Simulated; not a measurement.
# F3N: geometry optimisation

What geometry does F3N take? Aim: a geometry optimisation, for F3N, run from a script. SMILES: FN(F)F.

Program: the Python package of the program. Level of theory: B3LYP/def2-SVP. These are calculated values, not measurements.

**Experimental background.**

NF₃ is a trigonal pyramid with three equivalent N–F single bonds and a lone pair on nitrogen. Reference works give the bond length as 1.371 Å [4], 1.37 Å [5] and 1.36 ± 0.02 Å [6], and the F–N–F angle as 102.1° [5], 102.3° [7] and 102.5 ± 1.5° [6]. These compiled geometries are a guide rather than a fine test.

The compiled rotational constants are more precise: B₀ = 0.356282 cm⁻¹ for the ¹⁴N species [9], and 10680.96 MHz perpendicular to the symmetry axis, from rotational spectroscopy [10]. After conversion of units they agree to about one part in 10⁵. A bond length of 1.371 Å with an angle of 102.1° reproduces them to about 0.1%, whereas 1.36 Å with 102.5° gives a constant more than 1% too large, though still within the uncertainty of that bond length.

Two compiled fundamentals belong to the N–F stretches: ν₁, the symmetric one, at 1032 cm⁻¹ and ν₃, the degenerate one, at 905 cm⁻¹ [13].

The mean N–F bond energy is compiled as 66.7 kcal/mol [8]. Removing the first fluorine, NF₃ → NF₂ + F, takes 58.4 ± 4.4 kcal/mol [3], a different quantity. This was derived through a thermochemical cycle from the N₂F₄ dissociation enthalpy, measured by mass spectrometry, and literature formation enthalpies, among them −29.7 ± 1.8 kcal/mol for NF₃, quoted from earlier work [3].

For the formation enthalpy of the gas, reference works give a standard value of −132.1 kJ/mol [1], about −32 kcal/mol, and −30.06 ± 0.3 kcal/mol for the ideal gas at 0 K [2]. The gap between these two has the sign and rough size expected for warming from 0 K to room temperature. Putting the standard value into the cycle would raise the first dissociation energy by about 2 kcal/mol, well inside its uncertainty.

A static calculation should give harmonic stretching wavenumbers roughly 20 cm⁻¹ above the fundamentals, an equilibrium rotational constant slightly above B₀, and an atomisation energy larger by the zero-point energy, roughly 6 kcal/mol.

The compiled dipole moments are small and close together: 0.23 D [5], 0.235 D [11] and 0.24 D [12]. Reference works also give a ¹⁴N quadrupole coupling with a magnitude of 7.07 MHz in the gas [14] (the constant along the symmetry axis is negative) and an average ground-state dipole polarizability of 3.62 × 10⁻²⁴ cm³ [15]. The latter is a static value that likely includes a vibrational part, so a purely electronic polarizability should come out clearly lower. The compiled first ionisation energy, 13.2 eV [16], is an old value; the modern one is near 13 eV.

Sources

[1] a printed reference work, on standard thermodynamic data of inorganic substances
[2] a printed reference work, on enthalpies of formation of small gas molecules
[3] "Mass Spectrometric Study of NF2, NF3, N2F2, and N2F4" (1961, doi:10.6028/jres.065A.041)
[4] a printed reference work, on bond lengths, covalent radii and electronegativity differences
[5] a printed reference work, on dipole moments and bond data of small molecules
[6] a printed reference work, on bond lengths and angles of inorganic molecules
[7] a printed reference work, on bond angles and electron pair repulsion in molecules
[8] a printed reference work, on polar covalence and bond energies of gaseous halides
[9] a printed reference work, on rotational constants and geometries of four-atomic molecules
[10] a printed reference work, on rotational energy levels of symmetric rotor molecules
[11] a printed reference work, on permittivity and dipole moments of gases
[12] a printed reference work, on molecular shape and dipole moments of molecules
[13] a printed reference work, on rotational constants, vibrational frequencies and rotation barriers of molecules
[14] a printed reference work, on nuclear quadrupole resonance of inorganic compounds
[15] a printed reference work, on average electric dipole polarizabilities of molecules
[16] a printed reference work, on ionisation energies of atoms and small molecules

The values used for the comparison:

“Rovibrational Interaction and Vibrational Constants of the Symmetric Top Molecule 14NF3”, 2013, pmc:3677640 quotes, for the gas of F3N: rotational constant 0.194993 ± 0.00000044 cm⁻¹.

NIST CCCBDB Release 22 (SRD 101), experimental dipoles reports, for the gas of F3N: dipole moment 0.235 D.

The runs below are set against these values where they give the same quantity.

## Step 1: Starting point

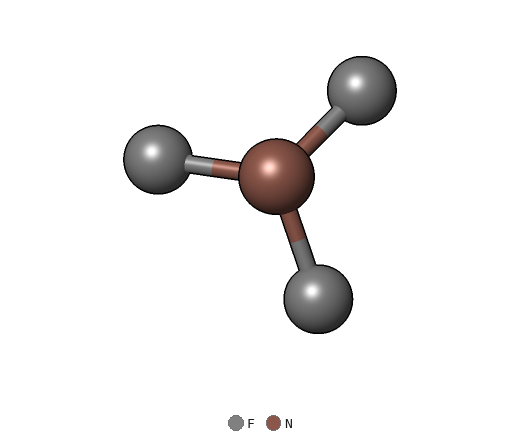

The structure that the script starts from, seen from a chosen angle (fluorine grey, nitrogen brown).

No structure file is read: the coordinates are typed or built in the script.

## Step 2: The script

run_opt.py

```python
'''Geometry optimisation of F3N.'''

import itertools
import logging
import sys

import dft as az
from ase.data import atomic_numbers, covalent_radii
import numpy as np

logging.basicConfig(stream=sys.stdout, format='%(name)s: %(message)s')
log = logging.getLogger('dft_job')
log.setLevel(logging.INFO)


def main() -> None:
    geometry_ang = [
        ('F', [1.2759, -0.2862, -0.1086]),
        ('N', [-0.0003, -0.0004, 0.3286]),
        ('F', [-0.3898, 1.2482, -0.1085]),
        ('F', [-0.8858, -0.9616, -0.1115]),
    ]
    system = az.Crystal.molecule()
    for symbol, xyz in geometry_ang:
        system = system.atom(symbol, xyz)

    calculation = (
        system.calculation()
        .basis(gaussian='def2-SVP')
        .functional('B3LYP')
    )
    symbols = [site.symbol for site in system.cartesian_sites]
    start = np.array([site.position_ang for site in system.cartesian_sites], dtype=float)
    def progress(event):
        if event['event'] == 'relax_step':
            row = event['data']
            log.info(f'step {row["step"]:3d}  E = {row["lagrangian_ev"]:.6f} eV  largest force component {row["allowed_force_max_ev_ang"]:.4f} eV/A')


    rep = calculation.relax(force_tolerance=0.02).session().plan().execute(on_event=progress).report
    end = np.array(rep['positions_ang'])

    log.info(f'E = {rep["free_energy_ev"]:.6f} eV = {rep["free_energy_ev"] / 27.211386246:.7f} Ha')
    print('converged:', rep['converged'], ' doubts:', rep['published_state_doubts'] or 'none')

    # pairs closer than 1.2 times the sum of covalent radii, before or after
    radius = [covalent_radii[atomic_numbers[s]] for s in symbols]
    span = lambda where, i, j: np.linalg.norm(where[i] - where[j])
    bonded = [(i, j) for i, j in itertools.combinations(range(len(symbols)), 2) if min(span(start, i, j), span(end, i, j)) < 1.2 * (radius[i] + radius[j])]
    log.info('pair        before    after (A)')
    for i, j in bonded:
        print(f'{symbols[i]}{i}-{symbols[j]}{j}'.ljust(10), f'{span(start, i, j):8.4f} {span(end, i, j):8.4f}')


if __name__ == '__main__':
    main()
```

## Step 3: The calls as engine input

The engine receives this input:

```yaml
crystal:
  periodic: [false, false, false]
  atoms:
    - { symbol: F, position_ang: [1.2759, -0.2862, -0.1086] }
    - { symbol: "N", position_ang: [-0.0003, -0.0004, 0.3286] }
    - { symbol: F, position_ang: [-0.3898, 1.2482, -0.1085] }
    - { symbol: F, position_ang: [-0.8858, -0.9616, -0.1115] }
basis:
  gaussian:
    orbitals: def2-SVP
hamiltonian:
  xc: b3lyp
relax:
  f_tol: 0.02
```

## Step 4: The run

Run with:

```
> python run_opt.py
```

The log of the run:

```text
dft_job: step   1  E = -9626.773093 eV  largest force component 4.5034 eV/A
dft_job: step   2  E = -9627.118866 eV  largest force component 3.9241 eV/A
dft_job: step   3  E = -9627.297942 eV  largest force component 1.1857 eV/A
dft_job: step   4  E = -9627.316090 eV  largest force component 0.0588 eV/A
dft_job: step   5  E = -9627.315761 eV  largest force component 0.1225 eV/A
dft_job: step   6  E = -9627.316134 eV  largest force component 0.0002 eV/A
dft_job: E = -9627.316214 eV = -353.7973452 Ha
converged: True  doubts: none
dft_job: pair        before    after (A)
F0-N1        1.3790   1.3681
N1-F2        1.3790   1.3681
N1-F3        1.3790   1.3681
```

It took 4.7 s on 1 thread of Intel Xeon 6975P-C (Granite Rapids), shared host; peak memory 0.19 GiB.

## Step 5: What the engine kept of the run

The report of the run holds:

```csv
item,value
SCF cycles in all,63
orbitals,56
total energy (eV),-9627.31621
```

## Step 6: How the relaxation went

Step by step:

| step | E - E(step 1) (eV) | largest force component (eV/Å) |
| --- | --- | --- |
| 1 | 0.0000 | 4.5034 |
| 2 | -0.3458 | 3.9241 |
| 3 | -0.5248 | 1.1857 |
| 4 | -0.5430 | 0.0588 |
| 5 | -0.5427 | 0.1225 |
| 6 | -0.5430 | 0.0002 |

Step 1 is the start. Step 5 was tried and not accepted.

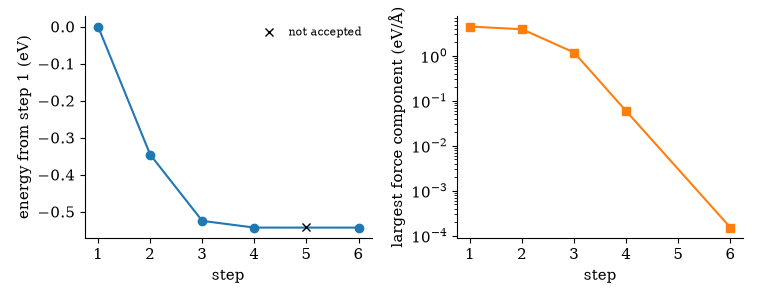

Energy and largest force along the relaxation.

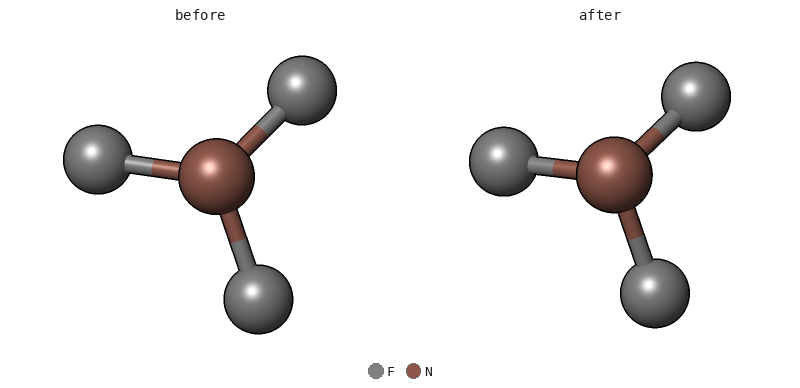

The structure before (left) and after (right) the relaxation, drawn at the same scale.

Before: Bond lengths: F1–N2 1.379 Å, N2–F3 1.379 Å, N2–F4 1.379 Å. Angles: F1–N2–F3 110.4°, F1–N2–F4 110.4°, F3–N2–F4 110.4°.

After: Bond lengths: F1–N2 1.368 Å, N2–F3 1.368 Å, N2–F4 1.368 Å. Angles: F1–N2–F3 102.3°, F1–N2–F4 102.3°, F3–N2–F4 102.3°.

## Step 7: Outcome

| quantity | value |
| --- | --- |
| total energy | -9627.3162 eV |
| dipole moment | 0.09 D |
| moves of the relaxation | 4 |
| energy gained | 0.543 eV |
| last largest force component | 0.0002 eV/Å |

In words: The relaxed geometry gives a rotational constant C of 0.19529 cm⁻¹ for the commonest isotopes; measured is 0.194993 cm⁻¹ (quoted in “Rovibrational Interaction and Vibrational Constants of the Symmetric Top Molecule 14NF3”, 2013, pmc:3677640), a miss of +0.2 %. Ground-state constants hold zero-point motion. After 4 moves the largest shift is 0.120 Å, of atom 2 (N). A measured dipole moment of F3N is 0.235 D (NIST CCCBDB Release 22 (SRD 101), experimental dipoles); the calculated 0.09 D misses it by -63.4 %. The end point is the stationary point reached from this start; no frequency run checks that it is a minimum, and the basis set is modest. b3lyp holds the VWN-RPA fit, as in Gaussian; the form of ORCA and Turbomole is b3lyp5.
